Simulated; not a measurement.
# YbSe (Fm-3m): from the first guess to the electronic structure

What volume does YbSe (Fm-3m) take, and is it a metal or an insulator at this level? The pressure is brought towards zero step by step, and the electronic structure follows.

Method: DFT PBE, scalar-relativistic, plane waves, PAW.

**Experimental background.**

A printed reference work, data compilation, original work of 1974 reports, for a bulk crystal of YbSe: lattice constant a 5.934 ± 0.001 Å.

How close the calculation comes is told below.

## (1) The system as given

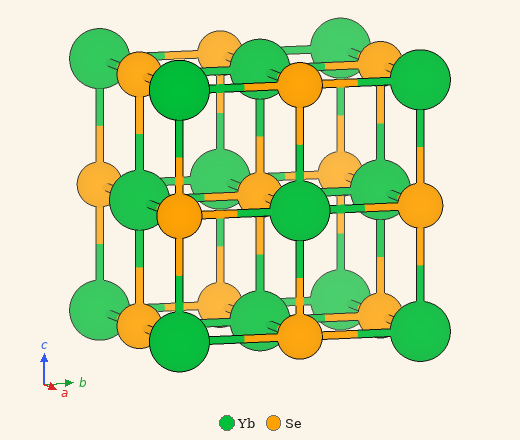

The starting structure, seen slightly off an axis (ytterbium green, selenium orange). Atoms on the faces are drawn again on the opposite ones. The cell drawn here is the conventional one.

Coordinates:

```cif
data_structure
_symmetry_space_group_name_H-M 'P 1'
_symmetry_Int_Tables_number 1
_cell_length_a 4.1486
_cell_length_b 4.1486
_cell_length_c 4.1486
_cell_angle_alpha 60.000
_cell_angle_beta 60.000
_cell_angle_gamma 60.000
_cell_volume 50.49
loop_
_atom_site_label
_atom_site_type_symbol
_atom_site_fract_x
_atom_site_fract_y
_atom_site_fract_z
_atom_site_occupancy
Yb1 Yb 0.00000 0.00000 0.00000 1
Se1 Se 0.50000 0.50000 0.50000 1
```

## (2) The first run

Contents of input.yaml:

```yaml
crystal:
  lattice:
    - [0.0, 2.9335, 2.9335]
    - [2.9335, 0.0, 2.9335]
    - [2.9335, 2.9335, 0.0]
  atoms:
    - { symbol: Yb, position: [0.0, 0.0, 0.0] }
    - { symbol: Se, position: [0.5, 0.5, 0.5] }
basis:
  ecutwfc: 420
  ecutrho_ratio: 4
kpoints:
  mp_grid: { grid: [10, 10, 10] }
hamiltonian:
  xc: pbe
scf:
  occupations: { method: gaussian, width: 0.05 }
output:
  forces: true
  stress: true
  eigenvalues: true
```

Command:

```bash
dft run input.yaml --threads 1 --pin off --max-ram 2560MiB --backend cpu --events-out ev --progress --plain --runs-dir out
```

What it wrote:

```text
Warning: RAYON_NUM_THREADS=1 ignored (pool sized by the plan → 1); use --threads N
Engine: dft, x86_64-unknown-linux-gnu
Pseudopotentials: kind: paw
Pseudopotential: Yb, paw, valence charge 24, recommended cutoff 420 eV (normal), Yb.paw
Pseudopotential: Se, paw, valence charge 16, recommended cutoff 420 eV (normal), Se.paw
Functional definition: PBE
  parameter kappa = 0.804
  parameter beta = 0.06672455060314922
  exchange = pbe_x(kappa = kappa, mu = beta*pi^2/3)
  correlation = pbe_c(beta = beta)
Crystal: 2 atoms, lattice volume = 50.488 Å³
Basis set: ecut = 420 eV, 965 PW (Γ), exchange–correlation on 60×60×60 points (8 copies of the dense FFT grid, shifted against one another)
Bands: 24, of which v1, the nominal top of the filled ones, is band 20 counted from 1 (19 counted from 0)
Symmetry: 48 space group operations
Space group: Fm-3m (ITA 225), of the structure as read, at distance tolerance 3.7e-5 Å
k-points: 47 of 1000
Non-local potential: Yb, projectors of the file, l = 0: 3, l = 1: 2, l = 2: 2, l = 3: 3
Non-local potential: Se, projectors of the file, l = 0: 2, l = 1: 2, l = 2: 3, l = 3: 1
PAW form: soft (Blöchl's): semilocal exchange-correlation on the pseudo side does not see the compensation charge
PAW one-centre angular grid: Yb, 590 points (default); XC on 64 Gauss nodes
PAW one-centre angular grid: Se, 590 points (default); XC on 64 Gauss nodes
Initial density: superposition of atomic densities (neutral atoms: chi_scale 0, normalization atom), corrected by the library's trained network
Initial wavefunctions: pseudopotential atomic-orbital guess
Functional: x = pbe(κ = 0.804, μ = 0.2195149727645171), c = pbe(β = 0.06672455060314922)
SCF iter   1: F=—  HF=-19267.974940 eV  |F-HF|=—  |Δ(HF+E_count)|=         —  Δρ=9.03e-3  dr2=3.68e-2  ethr=1.77e-3  ⟨swp⟩=5.2  Hψ=4788  notcnv=0
preconditioner: auto → none  [insulator: Δε(μ)=0.070 eV  Ē_g=10.421 eV  σ=0.050 eV  W_gap=0.65  n_scr=14 (ndim 8)  ℏωp=27.7 eV  f_vac=0.012  D(μ)=0.53/eV (n_scr^D=0)  ε∞_Penn≈8.0]
SCF iter   2: F=—  HF=-19268.065838 eV  |F-HF|=—  |Δ(HF+E_count)|=   9.09e-2  Δρ=4.30e-2  dr2=8.00e-1  ethr=9.21e-5  ⟨swp⟩=3.2  Hψ=3645  notcnv=0  defer=1
preconditioner: auto → LDOS  [metal: Δε(μ)=0.007 eV  Ē_g=10.074 eV  σ=0.050 eV  W_gap=0.08  n_scr=14 (ndim 8)  ℏωp=27.7 eV  f_vac=0.012  D(μ)=2.28/eV (n_scr^D=14)  β→1.0]
SCF iter   3: F=—  HF=-19267.963802 eV  |F-HF|=—  |Δ(HF+E_count)|=   1.02e-1  Δρ=4.78e-3  dr2=9.34e-3  ethr=9.21e-5  ⟨swp⟩=3.0  Hψ=2866  notcnv=0
SCF iter   4: F=—  HF=-19267.963050 eV  |F-HF|=—  |Δ(HF+E_count)|=   7.52e-4  Δρ=3.09e-3  dr2=4.20e-3  ethr=2.34e-5  ⟨swp⟩=1.0  Hψ=1137  notcnv=0
SCF iter   5: F=—  HF=-19267.962547 eV  |F-HF|=—  |Δ(HF+E_count)|=   5.03e-4  Δρ=2.08e-4  dr2=1.33e-5  ethr=1.05e-5  ⟨swp⟩=1.7  Hψ=1643  notcnv=0
SCF iter   6: F=—  HF=-19267.962462 eV  |F-HF|=—  |Δ(HF+E_count)|=   8.42e-5  Δρ=4.10e-4  dr2=7.38e-5  ethr=3.33e-8  ⟨swp⟩=3.1  Hψ=2835  notcnv=0
SCF iter   7: F=—  HF=-19267.962455 eV  |F-HF|=—  |Δ(HF+E_count)|=   7.18e-6  Δρ=6.28e-5  dr2=1.59e-6  ethr=3.33e-8  ⟨swp⟩=2.0  Hψ=1779  notcnv=0
SCF iter   8: F=—  HF=-19267.962455 eV  |F-HF|=—  |Δ(HF+E_count)|=   3.00e-8  Δρ=5.32e-5  dr2=1.22e-6  ethr=3.98e-9  ⟨swp⟩=2.0  Hψ=2061  notcnv=0
SCF iter   9: F=—  HF=-19267.962455 eV  |F-HF|=—  |Δ(HF+E_count)|=   1.28e-7  Δρ=2.30e-5  dr2=2.24e-7  ethr=3.06e-9  ⟨swp⟩=1.0  Hψ=1128  notcnv=0
SCF iter  10: F=-19267.962455 eV  HF=-19267.962455 eV  |F-HF|=9.32e-9  |Δ(HF+E_count)|=   2.50e-8  Δρ=4.23e-6  dr2=7.20e-9  ethr=2.50e-10  ⟨swp⟩=5.2  Hψ=5005  notcnv=0
SCF 1 converged in 10 iterations: F = -19267.962455 eV  dr2 = 7.20e-9
SCF converged after 10 iterations
Free energy (F): -19267.962455 eV
Harris-Foulkes:  -19267.962455 eV  (|F-HF|=9.32e-9)
Internal energy: -19267.961755 eV  (E = F + TS)
E sigma→0 (E₀):  -19267.962105 eV
Entropy (-TS):   -0.000700 eV (-0.350 meV/atom)
Fermi energy:    12.647365 eV
--- Per-component energies (eV) ---
  E_band       = -277.462431
  E_kinetic    = 475.799847
  E_local      = -8171.687789  (includes V_loc(G=0)·N_el)
  E_nonlocal   = -44.460213
  E_hartree    = 3716.118300
  E_xc         = -269.495266
  E_vxc        = -304.237339  (∫ρ·V_xc dr)
  E_paw        = -9266.017162  (= ΣΔE_a)
  E_vpaw       = 334.878316  (= ΣTr[D̂ρ^β])
  E_aug_tail   = -0.000586  (compensation charges beyond the density's cutoff)
  E_ewald      = -5708.218885
  E_smearing   = -0.000700  (= −TS)
  E_closure    = 0.000000  (closes the sum)
  Σ components = -19267.962455   (vs F -19267.962455, Δ=0.00e0)
--- Forces (eV/Å), atoms counted from 1 ---
  atom   1  Yb    -0.00000000    -0.00000000     0.00000000
  atom   2  Se     0.00000000    -0.00000000     0.00000000
  max |Σ_I F_I| component: 1.08e-29 eV/Å
--- Stress (GPa, compression-positive) ---
       -0.263812       0.000000      -0.000000
        0.000000      -0.263812       0.000000
        0.000000      -0.000000      -0.263812
  P = ⅓ Tr σ = -0.2638 GPa (-2.638 kbar)
--- Band table (eV; the first three rows and the last of 47) ---
  k-point 0: bands = ["-38.8938", "-35.5310", "-35.5310", "-35.5240", "-35.5240", "-35.5240", "-11.2909", "-11.2909", "-11.2909", "-1.5994", "10.2000", "10.2000", "10.2000", "12.3479", "12.4388", "12.4388", "12.4388", "12.6915", "12.6915", "12.6915", "13.3680", "14.2643", "14.2643", "14.2643"]
  k-point 1: bands = ["-38.8934", "-35.5310", "-35.5310", "-35.5240", "-35.5240", "-35.5240", "-11.3075", "-11.2920", "-11.2920", "-1.5214", "9.6459", "10.0469", "10.0469", "12.3461", "12.4279", "12.4279", "12.4391", "12.5602", "12.6147", "12.6147", "13.8554", "14.4633", "14.4633", "14.5568"]
  k-point 2: bands = ["-38.8925", "-35.5311", "-35.5311", "-35.5240", "-35.5240", "-35.5240", "-11.3503", "-11.2949", "-11.2949", "-1.3099", "8.6036", "9.6934", "9.6934", "12.3389", "12.4037", "12.4037", "12.4399", "12.4720", "12.5054", "12.5054", "14.1282", "14.9651", "14.9651", "15.7623"]
  k-point 46: bands = ["-38.8893", "-35.5310", "-35.5306", "-35.5240", "-35.5239", "-35.5238", "-11.3898", "-11.3668", "-11.3486", "-0.8286", "8.3198", "8.5012", "8.6975", "12.3417", "12.3611", "12.3868", "12.3924", "12.4063", "12.4325", "12.4607", "14.3639", "15.7064", "16.0384", "17.5812"]
```

It took 2.6 s on 1 thread of Intel Xeon Platinum 8488C (Sapphire Rapids), shared host; peak memory 0.42 GiB.

This gives: volume 25.244 Å³/atom, pressure -0.26 GPa, no gap.

## (3) Next volume: 25.143 Å³/atom

Edit input.yaml of step 2 so:

```diff
@@ -2,5 +2,5 @@
   lattice:
-    - [0.0, 2.9335, 2.9335]
-    - [2.9335, 0.0, 2.9335]
-    - [2.9335, 2.9335, 0.0]
+    - [0.0, 2.9295834399, 2.9295834399]
+    - [2.9295834399, 0.0, 2.9295834399]
+    - [2.9295834399, 2.9295834399, 0.0]
   atoms:
```

Command:

```bash
dft run input.yaml --threads 1 --pin off --max-ram 2560MiB --backend cpu --events-out ev --progress --plain --runs-dir out
```

What it wrote:

```text
Warning: RAYON_NUM_THREADS=1 ignored (pool sized by the plan → 1); use --threads N
[... 9 set-up lines as earlier in the session ...]
Crystal: 2 atoms, lattice volume = 50.286 Å³
Basis set: ecut = 420 eV, 941 PW (Γ), exchange–correlation on 60×60×60 points (8 copies of the dense FFT grid, shifted against one another)
Bands: 24, of which v1, the nominal top of the filled ones, is band 20 counted from 1 (19 counted from 0)
[... 2 set-up lines as earlier in the session ...]
k-points: 47 of 1000
[... 8 set-up lines as earlier in the session ...]
SCF iter   1: F=—  HF=-19267.974889 eV  |F-HF|=—  |Δ(HF+E_count)|=         —  Δρ=8.94e-3  dr2=3.58e-2  ethr=1.77e-3  ⟨swp⟩=5.3  Hψ=4765  notcnv=0
preconditioner: auto → none  [insulator: Δε(μ)=0.071 eV  Ē_g=10.431 eV  σ=0.050 eV  W_gap=0.65  n_scr=14 (ndim 8)  ℏωp=27.7 eV  f_vac=0.010  D(μ)=0.53/eV (n_scr^D=0)  ε∞_Penn≈8.1]
SCF iter   2: F=—  HF=-19267.964271 eV  |F-HF|=—  |Δ(HF+E_count)|=   1.06e-2  Δρ=1.98e-3  dr2=2.20e-3  ethr=8.96e-5  ⟨swp⟩=2.0  Hψ=2588  notcnv=0
SCF iter   3: F=—  HF=-19267.963100 eV  |F-HF|=—  |Δ(HF+E_count)|=   1.17e-3  Δρ=1.32e-3  dr2=8.08e-4  ethr=5.49e-6  ⟨swp⟩=2.0  Hψ=1595  notcnv=0
SCF iter   4: F=—  HF=-19267.962663 eV  |F-HF|=—  |Δ(HF+E_count)|=   4.37e-4  Δρ=6.07e-5  dr2=6.83e-7  ethr=2.02e-6  ⟨swp⟩=2.1  Hψ=1794  notcnv=0
SCF iter   5: F=—  HF=-19267.962657 eV  |F-HF|=—  |Δ(HF+E_count)|=   5.93e-6  Δρ=3.77e-5  dr2=4.16e-7  ethr=1.71e-9  ⟨swp⟩=3.1  Hψ=2940  notcnv=0
SCF iter   6: F=—  HF=-19267.962656 eV  |F-HF|=—  |Δ(HF+E_count)|=   1.00e-6  Δρ=8.97e-6  dr2=1.40e-8  ethr=2.50e-10  ⟨swp⟩=5.7  Hψ=6466  notcnv=0
SCF iter   7: F=-19267.962656 eV  HF=-19267.962656 eV  |F-HF|=1.13e-8  |Δ(HF+E_count)|=   1.41e-7  Δρ=3.22e-6  dr2=3.57e-9  ethr=3.51e-11  ⟨swp⟩=5.9  Hψ=5399  notcnv=0
SCF 1 converged in 7 iterations: F = -19267.962656 eV  dr2 = 3.57e-9
SCF converged after 7 iterations
Free energy (F): -19267.962656 eV
Harris-Foulkes:  -19267.962656 eV  (|F-HF|=1.13e-8)
Internal energy: -19267.961962 eV  (E = F + TS)
E sigma→0 (E₀):  -19267.962309 eV
Entropy (-TS):   -0.000694 eV (-0.347 meV/atom)
Fermi energy:    12.703966 eV
--- Per-component energies (eV) ---
  E_band       = -275.255130
  E_kinetic    = 475.999738
  E_local      = -8158.624316  (includes V_loc(G=0)·N_el)
  E_nonlocal   = -44.662470
  E_hartree    = 3710.666259
  E_xc         = -269.580959
  E_vxc        = -304.352055  (∫ρ·V_xc dr)
  E_paw        = -9265.909417  (= ΣΔE_a)
  E_vpaw       = 335.057215  (= ΣTr[D̂ρ^β])
  E_aug_tail   = -0.000596  (compensation charges beyond the density's cutoff)
  E_ewald      = -5715.850203
  E_smearing   = -0.000694  (= −TS)
  E_closure    = -0.000000  (closes the sum)
  Σ components = -19267.962656   (vs F -19267.962656, Δ=0.00e0)
--- Forces (eV/Å), atoms counted from 1 ---
  atom   1  Yb    -0.00000000    -0.00000000     0.00000000
  atom   2  Se     0.00000000     0.00000000    -0.00000000
  max |Σ_I F_I| component: 1.88e-29 eV/Å
--- Stress (GPa, compression-positive) ---
       -0.065640      -0.000000       0.000000
        0.000000      -0.065640      -0.000000
        0.000000       0.000000      -0.065640
  P = ⅓ Tr σ = -0.0656 GPa (-0.656 kbar)
--- Band table (eV; the first three rows and the last of 47) ---
  k-point 0: bands = ["-38.8341", "-35.4750", "-35.4750", "-35.4679", "-35.4679", "-35.4679", "-11.2301", "-11.2301", "-11.2301", "-1.5548", "10.2574", "10.2574", "10.2574", "12.4018", "12.4934", "12.4934", "12.4934", "12.7494", "12.7494", "12.7494", "13.4499", "14.3181", "14.3181", "14.3181"]
  k-point 1: bands = ["-38.8337", "-35.4750", "-35.4750", "-35.4679", "-35.4679", "-35.4679", "-11.2470", "-11.2312", "-11.2312", "-1.4760", "9.7023", "10.1032", "10.1032", "12.4000", "12.4824", "12.4824", "12.4937", "12.6167", "12.6713", "12.6713", "13.9303", "14.5181", "14.5181", "14.6200"]
  k-point 2: bands = ["-38.8328", "-35.4750", "-35.4750", "-35.4679", "-35.4679", "-35.4679", "-11.2906", "-11.2342", "-11.2342", "-1.2622", "8.6563", "9.7474", "9.7474", "12.3926", "12.4579", "12.4579", "12.4944", "12.5269", "12.5605", "12.5605", "14.1921", "15.0220", "15.0220", "15.8420"]
  k-point 46: bands = ["-38.8295", "-35.4749", "-35.4745", "-35.4679", "-35.4678", "-35.4677", "-11.3307", "-11.3073", "-11.2888", "-0.7770", "8.3715", "8.5512", "8.7499", "12.3951", "12.4150", "12.4409", "12.4465", "12.4606", "12.4871", "12.5155", "14.4219", "15.7784", "16.1024", "17.6568"]
```

It took 2.4 s on 1 thread of Intel Xeon Platinum 8488C (Sapphire Rapids), shared host; peak memory 0.43 GiB.

Read off: volume 25.143 Å³/atom, pressure -0.07 GPa, a metal on this mesh.

## (4) The cell, before and after

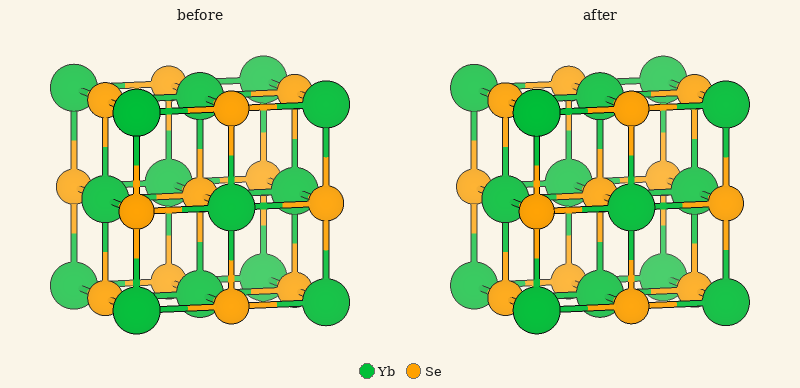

Before and after, drawn at the same scale. Drawn in the start's conventional cell.

How the cell compares, before and after:

| cell as typed | before | after | change |
| --- | --- | --- | --- |
| a (Å) | 4.149 | 4.143 | -0.1 % |
| b (Å) | 4.149 | 4.143 | -0.1 % |
| c (Å) | 4.149 | 4.143 | -0.1 % |
| volume (Å³/atom) | 25.244 | 25.143 | -0.4 % |
| shortest distance (Å) | 2.933 | 2.930 | -0.1 % |
| space group | Fm-3m | Fm-3m | same |

(Part 1 of 2 ends here.)
